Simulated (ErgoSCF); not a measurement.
**C2H2O (ethenone) at 5 levels**

Aim: a comparison of 5 runs (HF/6-31G*, HF/def2-SVP, SVWN5/STO-3G, B3LYP/def2-SVP, PBE0/def2-SVP) of C2H2O (ethenone). 

Program for the calculation: ErgoSCF 3.8.

**Experimental background.**

Microwave spectroscopy of gaseous ketene gives, as compiled rm(ρ) parameters, C=C = 1.3140 ± 0.0062 Å, C=O = 1.1600 ± 0.0058 Å, C–H = 1.0740 ± 0.0019 Å and an H–C–H angle of 121.58 ± 0.29° [1]. The corresponding substitution (rs) values are C–H = 1.0825 ± 0.0015 Å and H–C–H = 122.56 ± 0.01° [1]. The two sets differ by 0.0085 Å and 0.98°, more than their quoted uncertainties, because the two conventions treat zero-point vibration differently. The compiled gas-phase dipole moment is 1.42 D [2], also given as 1.422 D [3].

In an argon matrix at 4 K, infrared spectra of the products of 2-cyclopentenone pyrolysis at 1300 K show the ν₂ band, the antisymmetric C=C=O stretch, at 2142 cm⁻¹, close to the band of carbon monoxide, and a weaker ketene band at 1380 cm⁻¹ [7]; the position of the latter suits the CH₂ scissoring mode. For CH₂C¹⁸O, formed in a co-deposited C₂H₂ + ¹⁸O₂ + H ice at 10 K, reflection–absorption infrared spectroscopy places ν₂ at 2106 cm⁻¹ [6]. The difference of 36 cm⁻¹ combines the isotopic redshift with the change of surroundings, so it is not a pure isotope shift. These are anharmonic fundamentals; a harmonic calculation should place ν₂ higher by a few tens of cm⁻¹.

The compiled enthalpy of combustion of the gas to CO₂ and liquid water is −1025.4 kJ/mol [4], with the same figure given for 298.15 K [5]. Combined with the standard formation enthalpies of the products, it implies a formation enthalpy of roughly −47 kJ/mol for gaseous ketene. The compiled formation enthalpies are more negative: −14.6 kcal/mol at 298.15 K [8], equivalent to the −61.1 kJ/mol given at 298 K [9], and −57.99 kJ/mol at 0 K [9]. These are old values, too negative by roughly 13 kJ/mol against modern evaluations, and are unsuitable as benchmarks.

Sources

[1] a printed reference work, on structures of free polyatomic molecules
[2] a printed reference work, on gas-phase electric dipole moments of small molecules
[3] a printed reference work, on electric dipole moments of small molecules
[4] a printed reference work, on combustion and vaporisation enthalpies of simple compounds
[5] a printed reference work, on standard thermochemical data of inorganic and organic substances
[6] "Formation of complex molecules in translucent clouds: Acetaldehyde, vinyl alcohol, ketene, and ethanol via nonenergetic processing of C2H2 ice" (2020, arXiv:2002.06971)
[7] "Thermal Decomposition of 2-Cyclopentenone" (2024, doi:10.1021/acs.jpca.4c05532)
[8] a printed reference work, on thermochemical properties of small carbon compounds
[9] a printed reference work, on gas-phase heats of formation of small molecules

This is context; the session makes no direct comparison.

## Step 1: The molecule

C2H2O has 5 atoms, charge 0, and is taken as a singlet. As SMILES, `C=C=O`. The coordinates come from a PBE0-D4/def2-TZVP relaxation.

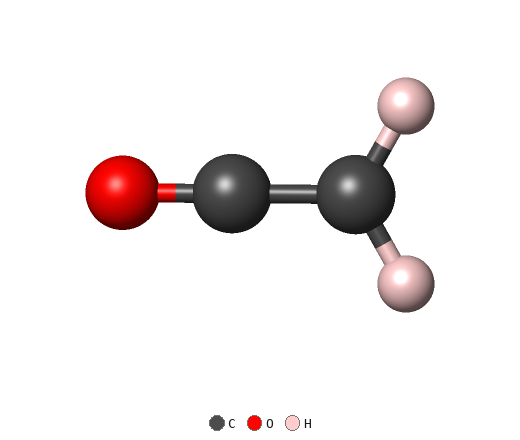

The structure, seen from a chosen angle (carbon dark grey, oxygen red, hydrogen pink).

## Step 2: A single-point energy at HF/6-31G(d) (spherical functions) (run 1)

Contents of ergo.in:

```
# C2H2O, HF
set_nthreads(1)
molecule_inline
C  -0.68370291 0.52723359 -0.51154886
C  1.01157039 -0.81220429 0.68502572
O  2.51144602 -1.99744051 1.74365030
H  -2.27541923 -0.41063749 -1.37779932
H  -0.46959694 2.55377588 -0.61756250
EOF
scf.use_diagonalization = 1
scf.max_number_of_iterations = 120
spin_polarization = 0
tmpdir = "."
scf.output_mulliken_pop = 1
basis = "6-31G*"
run "HF"
```

The basis set 6-31G* is read from a file made from the Basis Set Exchange's data (not shown).

Launch:

```
$ ergo ergo.in
```

Output:

```text
[...]
INSC SCF_general constructor, number of basis functions: 46
[...]
INSC Energy   1 =        -63.75635718619
[...]
INDE E_LUMO =          0.13925288622
[...]
INSC Energy  18 =       -151.72380941176  ( diff     -0.000000000002103 )
[...]
RESC CONVERGED after  18 iterations.
RESC FINAL ENERGY:       -151.72380941176
[...]
INSC SCF: dipole_moment_x [atomic units] =      -0.47002749
INSC SCF: dipole_moment_y [atomic units] =       0.37143554
INSC SCF: dipole_moment_z [atomic units] =      -0.33172010
[...]
```

Wall time 5.1 s (1 thread of Arm Neoverse V2, shared host).

## Step 3: A single-point energy at HF/def2-SVP (run 2)

Contents of molecule.xyz:

```xyz
5

C     -0.361800     0.279000    -0.270700
C      0.535300    -0.429800     0.362500
O      1.329000    -1.057000     0.922700
H     -1.204100    -0.217300    -0.729100
H     -0.248500     1.351400    -0.326800
```

Contents of ergo.in:

```
set_nthreads(1)
molecule "molecule.xyz"
scf.max_number_of_iterations = 120
scf.use_diagonalization = 1
tmpdir = "."
charge = 0
basis = "def2-SVP"
scf.output_mulliken_pop = 1
run "HF"
```

The basis set def2-SVP is read from a file made from the Basis Set Exchange's data (not shown).

Launch:

```
$ ergo < ergo.in
```

Output:

```text
[...]
INSC SCF_general constructor, number of basis functions: 52
[...]
INSC Energy   1 =        -55.91624511969
[...]
INDE E_LUMO =          0.13061882302
[...]
INSC Energy  18 =       -151.60896512327  ( diff     -0.000000000007418 )
[...]
RESC CONVERGED after  18 iterations.
RESC FINAL ENERGY:       -151.60896512327
[...]
INSC SCF: dipole_moment_x [atomic units] =      -0.45441067
INSC SCF: dipole_moment_y [atomic units] =       0.35910363
INSC SCF: dipole_moment_z [atomic units] =      -0.32069852
[...]
```

Wall time 6.3 s (1 thread of Arm Neoverse V2, shared host).

Runs 3 to 4 aren't shown in full; the table further down has their settings and results.

## Step 4: A single-point energy at PBE0/def2-SVP (run 5)

Contents of input.ego:

```
# C2H2O, PBE0
set_nthreads(1)
molecule_inline Angstrom
C     -0.361800     0.279000    -0.270700
C      0.535300    -0.429800     0.362500
O      1.329000    -1.057000     0.922700
H     -1.204100    -0.217300    -0.729100
H     -0.248500     1.351400    -0.326800
EOF
scf.use_diagonalization = 1
tmpdir = "."
XC.sparse_mode = 0
XC.angint = 41
basis = "def2-SVP"
scf.output_mulliken_pop = 1
scf.max_number_of_iterations = 120
XC.radint = 1e-11
run "PBE0"
```

The basis set def2-SVP is read from a file made from the Basis Set Exchange's data (not shown).

Launch:

```
$ ergo < input.ego
```

Output:

```text
[...]
INDF Weighted mixed functional:
[...]
INSC Energy   1 =        -60.59461863779
[...]
INDE E_LUMO =         -0.02894576344
[...]
INSC Energy  29 =       -152.31200357236  ( diff     -0.000000000000256 )
[...]
RESC CONVERGED after  29 iterations.
RESC FINAL ENERGY:       -152.31200357236
[...]
INSC SCF: dipole_moment_x [atomic units] =      -0.36440470
INSC SCF: dipole_moment_y [atomic units] =       0.28797870
INSC SCF: dipole_moment_z [atomic units] =      -0.25717475
[...]
```

It took 14 s on 1 thread of Arm Neoverse V2, shared host.

## Step 5: Overview of the runs

```csv
run,level,integration grid,radint,energy (Eh),dipole moment (D),wall time
1,HF/6-31G* (spherical functions),–,–,-151.723809,1.74,5.1 s
2,HF/def2-SVP,–,–,-151.608965,1.68,6.3 s
3,SVWN5/STO-3G,Turbo,1e-11,-149.312173,0.54,2 s
4,B3LYP/def2-SVP,Turbo,1e-11,-152.487948,1.31,11 s
5,PBE0/def2-SVP,Turbo,1e-11,-152.312004,1.35,14 s
```

## Step 6: Results

```
            quantity          value
 run 5: total energy  -152.31200 Eh
run 5: dipole moment         1.35 D
```

**Reading.** The dipole moment (its size) runs from 0.54 D (SVWN5/STO-3G) to 1.74 D (HF/6-31G*). The two ends differ in method and basis. Totals of different functionals can't be ranked against each other. In run 3 the basis is minimal, so the values are rough. All runs together took 38 s, the longest 14 s.
